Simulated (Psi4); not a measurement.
# BF3 (boron trifluoride): SVWN5/aug-cc-pVDZ

What is the vertical electron affinity of BF3 (boron trifluoride) at SVWN5/aug-cc-pVDZ? 

The calculation is run with Psi4 1.11.

2 further runs of the same task are left out: 2 set aside as unsound or not needed.

**Experimental background.**

Boron trifluoride is a planar molecule of $D_{3h}$ symmetry. A compiled B–F distance, obtained from electron diffraction and infrared data, is $1.313$ Å [8].

Compiled vibrational fundamentals for the isotopologue $^{10}$BF$_3$ are $888\ \mathrm{cm^{-1}}$ for $\nu_1$ ($A_1'$), $718\ \mathrm{cm^{-1}}$ for $\nu_2$ ($A_2''$), $1505\ \mathrm{cm^{-1}}$ for $\nu_3$ ($E'$) and $482\ \mathrm{cm^{-1}}$ for $\nu_4$ ($E'$) [6]. In absolute terms the boron mass matters most for $\nu_3$, which lies some $50\ \mathrm{cm^{-1}}$ lower in the more abundant $^{11}$BF$_3$, whereas $\nu_1$ leaves the boron atom at rest and is almost unaffected. Compared with a static calculation, vibrational averaging lengthens the bond by a few thousandths of an ångström, and anharmonicity places the fundamentals about 1–2 % below the harmonic wavenumbers.

The compiled enthalpy of formation of the gas from the elements is $-271.082\ \mathrm{kcal\,mol^{-1}}$ at 0 K [1] and $-1135.95 \pm 0.8\ \mathrm{kJ\,mol^{-1}}$ at 298.15 K [2]. The standard molar entropy of the gas at 298.15 K is given as $254.12\ \mathrm{J\,mol^{-1}\,K^{-1}}$ [5].

Compiled ionisation energies from ultraviolet photoelectron spectroscopy cover four bands. The first, assigned to $1a_2'$, has an adiabatic energy of $15.57 \pm 0.02$ eV and a vertical energy of $15.95 \pm 0.02$ eV [4]. In the same order, the values are $16.30 \pm 0.01$ and $16.67 \pm 0.01$ eV for $1e''$, $16.92 \pm 0.01$ and $17.14 \pm 0.01$ eV for $3e'$, and $18.98 \pm 0.01$ and $19.13 \pm 0.02$ eV for $1a_2''$ [4]. The assignment of the first three bands is disputed: another study gives them to $3e'$, $1a_2'$ and $1e''$, in that order [4]. The gap between adiabatic and vertical energies narrows from $0.38$ eV in the first band to $0.15$ eV in the last.

Vacuum-ultraviolet absorption was measured with synchrotron radiation on gas enriched in $^{10}$B, at pressures up to 101 kPa; the uncertainty of $\pm 0.25$ nm on each peak reflects the spectrometer resolution [3]. The absorption in this range is very weak. Peaks occur at $137.88$, $139.41$ and $140.76$ nm in one band, and at $154.56$, $157.37$ and $159.95$ nm in a second [3]. A third band has peaks at $193.97$, $195.59$, $197.04$, $198.62$, $200.16$, $201.70$ and $203.37$ nm, tentatively read as a vibrational series of a transition that changes the molecular symmetry [3]. Neighbouring peaks in this band are about $0.05$ eV apart; if the reading is right, they mark vibronic levels, and no single one gives the vertical excitation energy. At shorter wavelengths, earlier work quoted in the same paper found its longest-wavelength distinctive feature at 95 nm, with a peak cross section of 45 Mb [3].

The compiled average dipole polarizability of the ground state is $3.31 \times 10^{-24}\ \mathrm{cm^3}$ [7]. This is well above the usual electronic polarizability, about $2.4 \times 10^{-24}\ \mathrm{cm^3}$, and is unsuited to comparison with a purely electronic result.

Compiled nuclear magnetic resonance data give a $^{19}$F shift of $-131$ ppm relative to CFCl$_3$, a $^{11}$B shift of $10$ ppm relative to Et$_2$O·BF$_3$, and a one-bond $^{11}$B–$^{19}$F coupling of $15$ Hz [9].

Sources

[1] a printed reference work, on thermochemical data of barium, beryllium, bismuth, boron compounds
[2] a printed reference work, on standard thermochemical values of elements and compounds
[3] "High-resolution, vacuum-ultraviolet absorption spectrum of boron trifluoride" (2014, arXiv:1410.4737)
[4] a printed reference work, on ultraviolet photoelectron ionization energies of small molecules
[5] a printed reference work, on thermodynamic functions of common elements and compounds
[6] a printed reference work, on vibrational frequencies of planar XY3 molecules and ions
[7] a printed reference work, on average electric dipole polarizabilities of molecules
[8] a printed reference work, on gas-phase structures of small inorganic molecules
[9] a printed reference work, on NMR chemical shifts and coupling constants of heteronuclei

This is context; the session makes no direct comparison.

## 1. The structure to begin with

BF3: 4 atoms, total charge 0, spin state singlet. As SMILES, `FB(F)F`. The coordinates come from a GFN2-xTB relaxation.

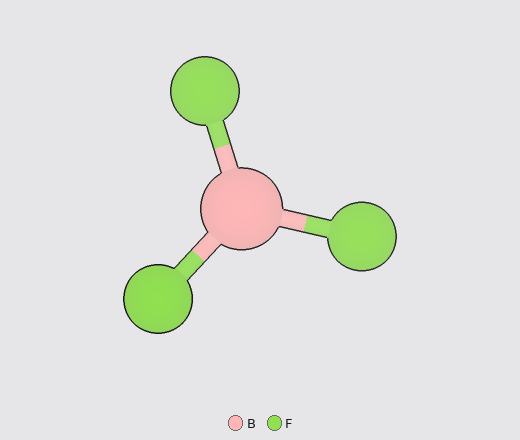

Viewed from a chosen angle; boron pink, fluorine green.

## 2. Energy and forces at SVWN5/aug-cc-pVDZ

File bf3.inp:

```
memory 1600 MB

molecule {
  B
  F 1 R2
  F 1 R3 2 A3
  F 1 R4 2 A4 3 D4

  R2 = 1.300547
  R3 = 1.300602
  A3 = 120.01614
  R4 = 1.300616
  A4 = 120.00244
  D4 = -179.95711
  symmetry c1
}

set {
  basis aug-cc-pVDZ
  puream true
  e_convergence 1e-09
  d_convergence 1e-08
  scf_type pk
  dft_radial_points 99
  dft_spherical_points 590
}

E, wfn = gradient("scf", dft_functional={"name": "SVWN5", "x_functionals": {"LDA_X": {}}, "c_functionals": {"LDA_C_VWN": {}}}, return_wfn=True)
oeprop(wfn, "MULLIKEN_CHARGES", "MAYER_INDICES", "LOWDIN_CHARGES", title="SCF")
```

Run with:

```sh
psi4 bf3.inp bf3.out -n 1
```

bf3.out:

```text
[...]
  Running in c1 symmetry.
[...]
  Nuclear repulsion =  112.011179406720643
[...]
  Multiplicity = 1
[...]
  Nalpha       = 16
  Nbeta        = 16
[...]
    Number of basis functions: 92
[...]
   @RKS iter   1:  -322.31644441531955   -2.97338e-01   6.31951e-03 ADIIS/DIIS
[...]
   @RKS iter   9:  -322.42365427642869   -3.18323e-12   7.65717e-10 DIIS
[...]
    Orbital Energies [Eh]
    ---------------------
    Doubly Occupied:
       1A    -24.152590     2A    -24.152511     3A    -24.152483
       4A     -6.584493     5A     -1.181239     6A     -1.141763
       7A     -1.141700     8A     -0.559310     9A     -0.528622
      10A     -0.528592    11A     -0.492479    12A     -0.421220
      13A     -0.421207    14A     -0.414525    15A     -0.414484
      16A     -0.377731
[...]
  @RKS Final Energy:  -322.42365427642869
   => Energetics <=
    Nuclear Repulsion Energy =            112.0111794067206432
    One-Electron Energy =                -672.8332656879817932
    Two-Electron Energy =                 271.7087151831266851
    DFT Exchange-Correlation Energy =     -33.3102831782942275
    Empirical Dispersion Energy =           0.0000000000000000
    VV10 Nonlocal Energy =                  0.0000000000000000
    Total Energy =                       -322.4236542764286924
[...]
 Multipole Moments:
 ------------------------------------------------------------------------------------
     Multipole            Electronic (a.u.)      Nuclear  (a.u.)        Total (a.u.)
 ------------------------------------------------------------------------------------
 L = 1.  Multiply by 2.5417464519 to convert [e a0] to [Debye]
 Dipole X            :          0.0005356           -0.0000959            0.0004397
 Dipole Y            :          0.0001495           -0.0000190            0.0001305
 Dipole Z            :          0.0004145           -0.0000486            0.0003659
 Magnitude           :                                                    0.0005868
[...]
  -Total Gradient:
     Atom            X                  Y                   Z
    ------   -----------------  -----------------  -----------------
       1        0.000077440112     0.000022873701     0.000081325140
       2       -0.000030668000    -0.000005495424    -0.022468781125
       3       -0.000030576432    -0.019473611648     0.011191392676
       4       -0.000015977012     0.019459610892     0.011206463280
[...]
  Mulliken Charges: (a.u.)
   Center  Symbol    Alpha    Beta     Spin     Total
       1     B     2.14871  2.14871  0.00000  0.70257
       2     F     4.61707  4.61707  0.00000 -0.23413
       3     F     4.61710  4.61710  0.00000 -0.23421
       4     F     4.61712  4.61712  0.00000 -0.23423
   Total alpha = 16.00000, Total beta = 16.00000, Total charge = -0.00000
  Lowdin Charges: (a.u.)
   Center  Symbol    Alpha    Beta     Spin     Total
       1     B     2.70416  2.70416  0.00000 -0.40832
       2     F     4.43192  4.43192  0.00000  0.13616
[...]
```

It took 10 s on 1 thread of AMD EPYC 9R45 (Zen 5), shared host; peak memory 0.52 GiB.

## 3. The doublet anion: the energy at USVWN5/aug-cc-pVDZ

File run.py:

```python
import psi4

psi4.set_memory(1600000000)
psi4.set_num_threads(1)
psi4.set_output_file('bf3.out', False)

geom = psi4.geometry("""
-1 2
B      0.000110     0.000040    -0.000210
F      1.300290    -0.027650     0.013460
F     -0.626240     1.139760    -0.017260
F     -0.674160    -1.112140     0.004010
symmetry c1
""")

options = {'basis': 'aug-cc-pVDZ', 'reference': 'uks', 'puream': True, 'e_convergence': 1e-09, 'd_convergence': 1e-08, 'scf_type': 'pk', 'dft_radial_points': 99, 'dft_spherical_points': 590, 'maxiter': 200}
psi4.set_options(options)

e, wfn = psi4.energy("scf", dft_functional={"name": "SVWN5", "x_functionals": {"LDA_X": {}}, "c_functionals": {"LDA_C_VWN": {}}}, return_wfn=True)
psi4.oeprop(wfn, "LOWDIN_CHARGES", "QUADRUPOLE", "WIBERG_LOWDIN_INDICES")
print('E =', round(e, 9))
```

Run with:

```sh
python run.py
```

bf3.out:

```text
[...]
  Running in c1 symmetry.
[...]
  Nuclear repulsion =  112.011173961466355
[...]
  Multiplicity = 2
[...]
  Nalpha       = 17
  Nbeta        = 16
[...]
    Number of basis functions: 92
[...]
   @UKS iter   1:  -322.06244507033057   -4.33393e-02   8.37112e-03 DIIS/ADIIS
[...]
   @UKS iter  12:  -322.39881069401605   -5.40012e-12   2.53325e-09 DIIS
[...]
   @S^2 Observed:                7.501888359E-01
[...]
    Orbital Energies [Eh]
    ---------------------
    Alpha Occupied:
       1A    -23.974652     2A    -23.974575     3A    -23.974553
       4A     -6.403703     5A     -1.002662     6A     -0.963546
       7A     -0.963492     8A     -0.383508     9A     -0.352521
      10A     -0.352496    11A     -0.314871    12A     -0.245344
      13A     -0.245326    14A     -0.237435    15A     -0.237403
      16A     -0.201372    17A      0.083569
    Alpha Virtual:
      18A      0.099798    19A      0.106355    20A      0.106356
      21A      0.156270    22A      0.217237    23A      0.238929
      24A      0.238936    25A      0.287269    26A      0.287282
[...]
  @UKS Final Energy:  -322.39881069401605
   => Energetics <=
    Nuclear Repulsion Energy =            112.0111739614663549
    One-Electron Energy =                -678.4815235956136803
    Two-Electron Energy =                 277.4875667705279625
    DFT Exchange-Correlation Energy =     -33.4160278303967289
    Empirical Dispersion Energy =           0.0000000000000000
    VV10 Nonlocal Energy =                  0.0000000000000000
    Total Energy =                       -322.3988106940160492
[...]
 Multipole Moments:
 ------------------------------------------------------------------------------------
     Multipole            Electronic (a.u.)      Nuclear  (a.u.)        Total (a.u.)
 ------------------------------------------------------------------------------------
 L = 1.  Multiply by 2.5417464519 to convert [e a0] to [Debye]
 Dipole X            :         -0.0009424           -0.0000500           -0.0009924
 Dipole Y            :         -0.0002934           -0.0000171           -0.0003105
 Dipole Z            :          0.0029107            0.0000955            0.0030062
 Magnitude           :                                                    0.0031810
 L = 2.  Multiply by 1.3450342976 to convert [e a0^2] to [Debye ang]
 Quadrupole XX       :       -110.1598323           81.5516969          -28.6081354
 Quadrupole XY       :         -0.0016746            0.0014136           -0.0002610
[...]
```

On the terminal:

```text
E = -322.398810694
```

Run time: 10 s. Hardware: 1 thread of AMD EPYC 9R45 (Zen 5), shared host; peak memory 0.52 GiB.

## 4. Results

At SVWN5/aug-cc-pVDZ:

| quantity | value |
| --- | --- |
| singlet BF3: total energy | -322.42365 Eh |
| singlet BF3: dipole moment | 0.00 D |
| singlet BF3: HOMO energy | -10.28 eV |
| singlet BF3: LUMO energy | -0.77 eV |
| singlet BF3: HOMO–LUMO gap | 9.51 eV |
| singlet BF3: largest force on an atom | 1.155 eV/Å |
| doublet anion: total energy | -322.39881 Eh |
| doublet anion: HOMO energy (highest over α and β) | 2.27 eV |
| doublet anion: LUMO energy (lowest over α and β) | 2.70 eV |
| doublet anion: ⟨S²⟩ | 0.750 |
| vertical electron affinity (to the doublet anion) | -0.676 eV |

In words: The anion lies 0.68 eV (15.6 kcal/mol) above the neutral: the electron isn't bound at this level, and such a value depends on the basis. The largest force (singlet BF3) is 1.16 eV/Å: the shape isn't a stationary point for this species at this level. Mulliken charges (singlet BF3) run from -0.23 on F4 to +0.70 on B1; in a basis this large or diffuse they mean little. The HOMO (doublet anion) lies at positive energy, 2.27 eV, as semi-local functionals often give for anions; only total energies tell whether the electron is bound.
